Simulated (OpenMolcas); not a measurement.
**A workflow on CO2 (carbon dioxide)**

Aim: the energy (UHF/STO-3G), then a single-point energy (CASSCF(2,2)/STO-3G), then a single-point energy (CASPT2(2,2)/STO-3G), then a single-point energy (SC-NEVPT2(2,2)/STO-3G), then a single-point energy (MRCI(2,2)/STO-3G) of CO2 (carbon dioxide). 

The results are computed with OpenMolcas 26.06.

2 further runs of the same task are left out: 1 for a known fault of the program, 1 that didn't finish.

**What is known from experiment.**

High-resolution infrared absorption of the gas in a long-path cell gives band centres for ¹²C¹⁶O₂ of 1932.477 ± 0.004 cm⁻¹ (3ν₂) and 2076.890 ± 0.003 cm⁻¹ (ν₁+ν₂), two levels mixed by Fermi resonance [2]. The second lies a few hundredths of a cm⁻¹ above the position calculated in the same paper from earlier constants [2], more than its quoted error but immaterial for electronic structure. In ¹³C¹⁶O₂ the ν₁+ν₂ band is at 2037.093 ± 0.006 cm⁻¹ [2]. Hot bands of ¹²C¹⁶O₂, which are differences between excited levels, lie at 2093.356 ± 0.004 and 2129.769 ± 0.005 cm⁻¹ [2].

Rotational constants of the excited ¹²C¹⁶O₂ levels, for the c and d components of the l-doublets, are 0.390723 and 0.391677 cm⁻¹ (3ν₂) and 0.390377 and 0.391311 cm⁻¹ (ν₁+ν₂) [2]. The c component of ν₁+ν₂ in ¹³C¹⁶O₂ has 0.39004 cm⁻¹ [2], almost unchanged because carbon sits at the centre of mass. None of these is an equilibrium constant.

Coherent Raman spectra taken in a laminar methane/air diffusion flame show the ν₁/2ν₂ Fermi dyad at 1285 and 1388 cm⁻¹, with hot-band peaks at 1265 and 1409 cm⁻¹ [13]. Neither main peak is a pure symmetric stretch; the harmonic frequency falls between them.

Reference works give a C=O length of 1.162 Å from spectroscopy [9], an average dipole polarizability of 2.911 × 10⁻²⁴ cm³ [11] and a proton affinity of 540.5 kJ/mol [12]. For the gas they give a formation enthalpy of −94.1 kcal/mol at 298 K [4], a standard entropy of 213.6 J/(mol K) [14] and a room-temperature Cv of 6.86 cal/(mol K) [5].

Oxygen K-edge energies come from photoion yield, calibrated on X-ray emission of helium-like nitrogen, and carry ±0.04 eV. The main resonance is a barely resolved blend, fitted with O 1s→π* at 535.334 eV and a component tentatively assigned to 3sσ at 535.582 eV [3]. Rydberg peaks follow at 538.487 eV (3pπu) and 539.595 eV (3dπg) [8]. Between them, 538.720 eV is a blend of 3pσu and 3pπu, while 538.908 and 539.197 eV are both assigned to 4sσg with 3pσu [3], so these three test single transitions less sharply.

Complexation energies converted from infrared enthalpies in liquid argon are −19.8 ± 0.8 kJ/mol with trimethylamine, averaged over ¹²CO₂ and ¹³CO₂ [10], and −16.6 ± 0.8 kJ/mol with dimethyl ether, quoted from earlier work [10].

Two-photon photoelectron spectra from an X-ray laser put the double core-hole ionisation potentials at 1173.2 ± 1.6 eV (both holes in one O 1s shell) and 848.6 ± 1.6 eV (one each in O 1s and C 1s) [6]. Electron coincidence measurements place the former 3.75 ± 0.4 eV below its counterpart in CO [7].

The most doubtful value is the change of ¹³C shielding caused by helium at room temperature, 2.47 ± 0.21 ppm mL/mol after subtraction of an estimated bulk susceptibility term [1]. It stands well above the calculation in the same paper [1], by more than the errors given for the two.

Sources

[1] "Weak intermolecular interactions in gas-phase NMR" (2011, arXiv:1107.5261)
[2] "Absorption Bands of Carbon Dioxide From 5.3 to 4.6 Microns" (1963, doi:10.6028/jres.067A.020)
[3] "A new benchmark of soft X-ray transition energies of Ne, CO2, and SF6: paving a pathway towards ppm accuracy" (2022, doi:10.1140/epjd/s10053-022-00355-0)
[4] a printed reference work, on thermochemistry and bonding of p-block element oxides
[5] a printed reference work, on kinetic theory and specific heats of gases
[6] "Experimental Verification of the Chemical Sensitivity of Two-Site Double Core-Hole States Formed by an X-ray FEL" (2012, arXiv:1205.0423)
[7] "Specific chemical bond relaxation unravelled by analysis of shake-up satellites in the oxygen single site double core hole spectrum of CO$_2$" (2021, arXiv:2105.13918)
[8] "A new benchmark of soft X-ray transition energies of Ne, CO$_2$, and SF$_6$: paving a pathway towards ppm accuracy" (2022, arXiv:2203.03725)
[9] a printed reference work, on spectroscopic constants of small gas molecules
[10] "A Combined Experimental/Quantum-Chemical Study of Tetrel, Pnictogen, and Chalcogen Bonds of Linear Triatomic Molecules" (2021, doi:10.3390/molecules26226767)
[11] a printed reference work, on average electric dipole polarizabilities of molecules
[12] a printed reference work, on gas-phase proton affinities of small molecules
[13] "The ro-vibrational $\nu_2$ mode spectrum of methane investigated by ultrabroadband coherent Raman spectroscopy" (2023, arXiv:2307.12740)
[14] a printed reference work, on thermochemical and physical properties of inorganic compounds

This is context; the session makes no direct comparison.

### 1 The structure to begin with

The species is CO2 (3 atoms), meant as a singlet with charge 0. As SMILES, `O=C=O`. The C2–O3 distance was set to 2.892 Å, away from the relaxed value. At this shape a bond of the SMILES string is far longer than usual.

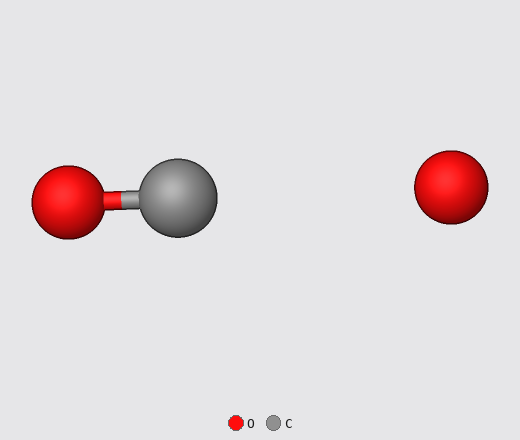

Viewed from a chosen angle; oxygen red, carbon grey.

### 2 The energy at UHF/STO-3G (run 1)

step1.inp

```
&GATEWAY
  BasLib=$CurrDir
  Coord
  3
  angstrom
  O        0.929415      -2.729571       0.220768
  C        0.557915      -1.637621       0.132608
  O       -0.371750       1.091850      -0.088290
  Basis=STO-3G
  Group=NoSym

&SEWARD

&SCF
  UHF
  Scramble=0.25
  PrOrbitals=1 1
```

The basis set STO-3G is read from a file made from the Basis Set Exchange's data (not shown).

The run is started by

```
$ export MOLCAS_MEM=1860
$ pymolcas step1.inp > step1.log
```

The log of the run:

```text
--- Start Module: gateway ---
[...]
--- Stop Module: gateway /rc=_RC_ALL_IS_WELL_ ---
--- Start Module: seward ---
[...]
      Basis functions           15
--- Stop Module: seward /rc=_RC_ALL_IS_WELL_ ---
--- Start Module: scf ---
[...]
       Convergence after  49 Iterations
[...]
::    Total SCF energy                               -184.9817270514
[...]
      Total spin, S                                     0.6179385824
[...]
      Total electronic charge=   22.000000
      Total            charge=   -0.000000
[...]
      Dipole Moment (debye):
      Origin of the operator (angstrom)=    0.3550   -1.0422    0.0843
                   X=  4.2486E-02               Y= -1.2484E-01               Z=  1.0074E-02           Total=  1.3226E-01
      Quadrupole Moment (debye*angstrom):
[...]
--- Stop Module: scf /rc=_RC_ALL_IS_WELL_ ---
[...]
```

Run time: 2.7 s. Hardware: 1 thread of Arm Neoverse V1, shared host; peak memory 0.37 GiB.

### 3 The energy at CASSCF(2,2)/STO-3G (run 2)

step2.input

```
>>> EXPORT MOLCAS_PRINT=2
&GATEWAY
BasLib=$CurrDir
Coord
3
angstrom
O        0.929415      -2.729571       0.220768
C        0.557915      -1.637621       0.132608
O       -0.371750       1.091850      -0.088290
Basis=STO-3G
Group=NoSym
&SEWARD
&RASSCF
FileOrb=$CurrDir/step1.UnaOrb
Spin=1
Nactel=2 0 0
Inactive=10
Ras2=2
OrbListing=Nothing
```

The basis set STO-3G is read from a file made from the Basis Set Exchange's data (not shown).

The run is started by

```
$ export MOLCAS_MEM=1860
$ pymolcas step2.input > step2.log
```

The log of the run:

```text
--- Start Module: gateway ---
[...]
--- Stop Module: gateway /rc=_RC_ALL_IS_WELL_ ---
--- Start Module: seward ---
[...]
      Basis functions           15
--- Stop Module: seward /rc=_RC_ALL_IS_WELL_ ---
--- Start Module: rasscf ---
[...]
      Number of active orbitals                  2
[...]
      Spin quantum number                      0.0
[...]
      Active orbitals                            2
[...]
      Number of CSFs                             3
[...]
      Number of root(s) required                 1
[...]
      Convergence after  4 iterations
[...]
      printout of CI-coefficients larger than  0.05 for root  1
      energy=    -184.934406
      conf/sym  11     Coeff  Weight
             1  20  -0.72762 0.52943
             3  02   0.68598 0.47057
      Natural orbitals and occupation numbers for root  1
      sym 1:   1.058868   0.941132
      ************************************************************************************************************************
      *                                                    Final results                                                     *
[...]
::    RASSCF root number  1 Total energy:   -184.93440632
[...]
      Total electronic charge=   22.000000
      Total            charge=   -0.000000
[...]
      Dipole Moment (debye):
      Origin of the operator (angstrom)=    0.3550   -1.0422    0.0843
                   X=  4.3698E-02               Y= -1.2838E-01               Z=  1.0377E-02           Total=  1.3601E-01
      Quadrupole Moment (debye*angstrom):
[...]
--- Stop Module: rasscf /rc=_RC_ALL_IS_WELL_ ---
[...]
```

Wall time 1.6 s (1 thread of Arm Neoverse V1, shared host); peak memory 0.37 GiB.

### 4 A single-point energy at CASPT2(2,2)/STO-3G (run 3)

step3.inp

```
* CO2 CASPT2

&GATEWAY
  BASLIB
  $CurrDir
  COORD
  3
  angstrom
  O        0.929415      -2.729571       0.220768
  C        0.557915      -1.637621       0.132608
  O       -0.371750       1.091850      -0.088290
  BASIS
  STO-3G
  GROUP
  NoSym

&SEWARD

&RASSCF
  FILEORB
  $CurrDir/step2.RasOrb
  SPIN
  1
  NACTEL
  2 0 0
  INACTIVE
  10
  RAS2
  2
  ORBLISTING
  Nothing

&CASPT2
  IMAGINARY
  0.1
  FROZEN
  3
```

The basis set STO-3G is read from a file made from the Basis Set Exchange's data (not shown).

The run is started by

```
$ export MOLCAS_MEM=1860
$ pymolcas step3.inp > step3.log
```

The log of the run:

```text
--- Start Module: gateway ---
[...]
--- Stop Module: gateway /rc=_RC_ALL_IS_WELL_ ---
[...]
      Basis functions           15
[...]
--- Start Module: rasscf ---
[...]
      Number of active orbitals                  2
[...]
      Spin quantum number                      0.0
[...]
      Active orbitals                            2
[...]
      Number of CSFs                             3
[...]
      Number of root(s) required                 1
[...]
      Convergence after  4 iterations
[...]
      printout of CI-coefficients larger than  0.05 for root  1
      energy=    -184.934406
      conf/sym  11     Coeff  Weight
             1  20  -0.72762 0.52943
             3  02   0.68598 0.47057
      Natural orbitals and occupation numbers for root  1
      sym 1:   1.058868   0.941132
      ************************************************************************************************************************
      *                                                    Final results                                                     *
[...]
::    RASSCF root number  1 Total energy:   -184.93440632
[...]
      Total electronic charge=   22.000000
      Total            charge=   -0.000000
[...]
      Dipole Moment (debye):
      Origin of the operator (angstrom)=    0.3550   -1.0422    0.0843
                   X=  4.3709E-02               Y= -1.2842E-01               Z=  1.0377E-02           Total=  1.3605E-01
      Quadrupole Moment (debye*angstrom):
[...]
--- Stop Module: rasscf /rc=_RC_ALL_IS_WELL_ ---
--- Start Module: caspt2 ---
[...]
 ###    WARNING: User changed nr of frozen orbitals.                         ###
 ###############################################################################
[...]
      E2 (Variational):          -0.1351589010
      Total energy:            -185.0695652167
[...]
      Reference weight:           0.93640
[...]
::    CASPT2 Root  1     Total energy:   -185.06956522
[...]
--- Stop Module: caspt2 /rc=_RC_ALL_IS_WELL_ ---
[...]
```

It took 1.7 s on 1 thread of Arm Neoverse V1, shared host; peak memory 0.37 GiB.

### 5 A single-point energy at SC-NEVPT2(2,2)/STO-3G (run 4)

step4.input

```
* CO2 NEVPT2

&GATEWAY
  BasLib = $CurrDir
  Coord
  3
  angstrom
  O        0.929415      -2.729571       0.220768
  C        0.557915      -1.637621       0.132608
  O       -0.371750       1.091850      -0.088290
  Basis = STO-3G
  Group = NoSym

&SEWARD

&RASSCF
  FileOrb = $CurrDir/step2.RasOrb
  Spin = 1
  Nactel = 2 0 0
  Inactive = 10
  Ras2 = 2
  OrbListing = Nothing

&CASPT2
  SC-NEVPT2
  Frozen = 3
```

The basis set STO-3G is read from a file made from the Basis Set Exchange's data (not shown).

The run is started by

```
$ export MOLCAS_MEM=1860
$ pymolcas step4.input > step4.log
```

The log of the run:

```text
--- Start Module: gateway ---
[...]
--- Stop Module: gateway /rc=_RC_ALL_IS_WELL_ ---
[...]
      Basis functions           15
[...]
--- Start Module: rasscf ---
[...]
      Number of active orbitals                  2
[...]
      Spin quantum number                      0.0
[...]
      Active orbitals                            2
[...]
      Number of CSFs                             3
[...]
      Number of root(s) required                 1
[...]
      Convergence after  4 iterations
[...]
      printout of CI-coefficients larger than  0.05 for root  1
      energy=    -184.934406
      conf/sym  11     Coeff  Weight
             1  20  -0.72762 0.52943
             3  02   0.68598 0.47057
      Natural orbitals and occupation numbers for root  1
      sym 1:   1.058868   0.941132
      ************************************************************************************************************************
      *                                                    Final results                                                     *
[...]
::    RASSCF root number  1 Total energy:   -184.93440632
[...]
      Total electronic charge=   22.000000
      Total            charge=   -0.000000
[...]
      Dipole Moment (debye):
      Origin of the operator (angstrom)=    0.3550   -1.0422    0.0843
                   X=  4.3709E-02               Y= -1.2842E-01               Z=  1.0377E-02           Total=  1.3605E-01
      Quadrupole Moment (debye*angstrom):
[...]
--- Stop Module: rasscf /rc=_RC_ALL_IS_WELL_ ---
--- Start Module: caspt2 ---
[...]
 ###    WARNING: User changed nr of frozen orbitals.                         ###
 ###############################################################################
[...]
      E2 (Variational):          -0.1351086616
[...]
      E2 (Variational):          -0.1351086622
      Total energy:            -185.0695149779
[...]
      Reference weight:           0.93609
[...]
::    SC-NEVPT2 Root  1     Total energy:   -185.06951498
[...]
--- Stop Module: caspt2 /rc=_RC_ALL_IS_WELL_ ---
[...]
```

Wall time 1.8 s (1 thread of Arm Neoverse V1, shared host); peak memory 0.37 GiB.

### 6 A single-point energy at MRCI(2,2)/STO-3G (run 5)

step5.inp

```
&GATEWAY
BASLIB=$CurrDir
COORD
3
angstrom
O        0.929415      -2.729571       0.220768
C        0.557915      -1.637621       0.132608
O       -0.371750       1.091850      -0.088290
BASIS=STO-3G
GROUP=NoSym
&SEWARD
&RASSCF
FILEORB=$CurrDir/step2.RasOrb
SPIN=1
NACTEL=2 0 0
INACTIVE=10
RAS2=2
ORBLISTING=Nothing
&MOTRA
LUMORB
FROZEN=3
&GUGA
ELECTRONS=16
SPIN=1
INACTIVE=7
ACTIVE=2
CIALL=1
&MRCI
SDCI
```

The basis set STO-3G is read from a file made from the Basis Set Exchange's data (not shown).

The run is started by

```
$ export MOLCAS_MEM=1860
$ pymolcas step5.inp > step5.log
```

The log of the run:

```text
--- Start Module: gateway ---
[...]
--- Stop Module: gateway /rc=_RC_ALL_IS_WELL_ ---
[...]
      Basis functions           15
[...]
      Number of active orbitals                  2
[...]
      Spin quantum number                      0.0
[...]
      Active orbitals                            2
[...]
      Number of CSFs                             3
[...]
      Number of root(s) required                 1
[...]
      Convergence after  4 iterations
[...]
      printout of CI-coefficients larger than  0.05 for root  1
      energy=    -184.934406
      conf/sym  11     Coeff  Weight
             1  20  -0.72762 0.52943
             3  02   0.68598 0.47057
      Natural orbitals and occupation numbers for root  1
      sym 1:   1.058868   0.941132
      ************************************************************************************************************************
      *                                                    Final results                                                     *
[...]
::    RASSCF root number  1 Total energy:   -184.93440632
[...]
      Dipole Moment (debye):
      Origin of the operator (angstrom)=    0.3550   -1.0422    0.0843
                   X=  4.3709E-02               Y= -1.2842E-01               Z=  1.0377E-02           Total=  1.3605E-01
      Quadrupole Moment (debye*angstrom):
[...]
      *** WARNING: Default frozen orbitals is overwritten by user input.
      *** Default values:   3
[...]
--- Start Module: guga ---
[...]
--- Stop Module: guga /rc=_RC_ALL_IS_WELL_ ---
--- Start Module: mrci ---
[...]
       (But an ACPF correction will be computed)
       USE THE DEFAULT ACPF G-VALUE GFAC=  0.12500000000000000
[...]
                      CI ENERGY:  -185.06570072
[...]
                ACPF CORRECTION:    -0.00863419
[...]
      Total electronic charge=   22.000000
      Total            charge=   -0.000000
[...]
     ACPF CORRECTION:     -0.00863419
[...]
  CI State   1     Total energy:   -185.06570072     QDav:     -0.00996123     QACPF:     -0.00863419
[...]
--- Stop Module: mrci /rc=_RC_ALL_IS_WELL_ ---
[...]
```

Run time: 1.9 s. Hardware: 1 thread of Arm Neoverse V1, shared host; peak memory 0.37 GiB.

### 7 Summary of results

| quantity | value |
| --- | --- |
| run 1, UHF/STO-3G: total energy | -184.98173 Eh |
| run 1, UHF/STO-3G: dipole moment | 0.13 D |
| run 1, UHF/STO-3G: HOMO energy | -10.79 eV |
| run 1, UHF/STO-3G: LUMO energy | 8.15 eV |
| run 1, UHF/STO-3G: HOMO–LUMO gap | 18.94 eV |
| run 1, UHF/STO-3G: ⟨S²⟩ | 1.000 |
| run 2, CASSCF(2,2)/STO-3G: total energy | -184.93441 Eh |
| run 2, CASSCF(2,2)/STO-3G: dipole moment (CASSCF density) | 0.14 D |
| run 3, CASPT2(2,2)/STO-3G: total energy | -185.06957 Eh |
| run 3, CASPT2(2,2)/STO-3G: dipole moment (CASSCF density) | 0.14 D |
| run 4, SC-NEVPT2(2,2)/STO-3G: total energy | -185.06951 Eh |
| run 4, SC-NEVPT2(2,2)/STO-3G: dipole moment (CASSCF density) | 0.14 D |
| run 5, MRCI(2,2)/STO-3G: total energy | -185.06570 Eh |
| run 5, MRCI(2,2)/STO-3G: dipole moment (CASSCF density) | 0.14 D |

In words: ⟨S²⟩ (run 1, UHF/STO-3G) is 1.00 where a pure singlet has 0.00: the reference is spin-contaminated. Mulliken charges (run 3, CASPT2(2,2)/STO-3G) of the CASSCF density run from -0.20 on O1 to +0.20 on C2; they depend strongly on the basis.
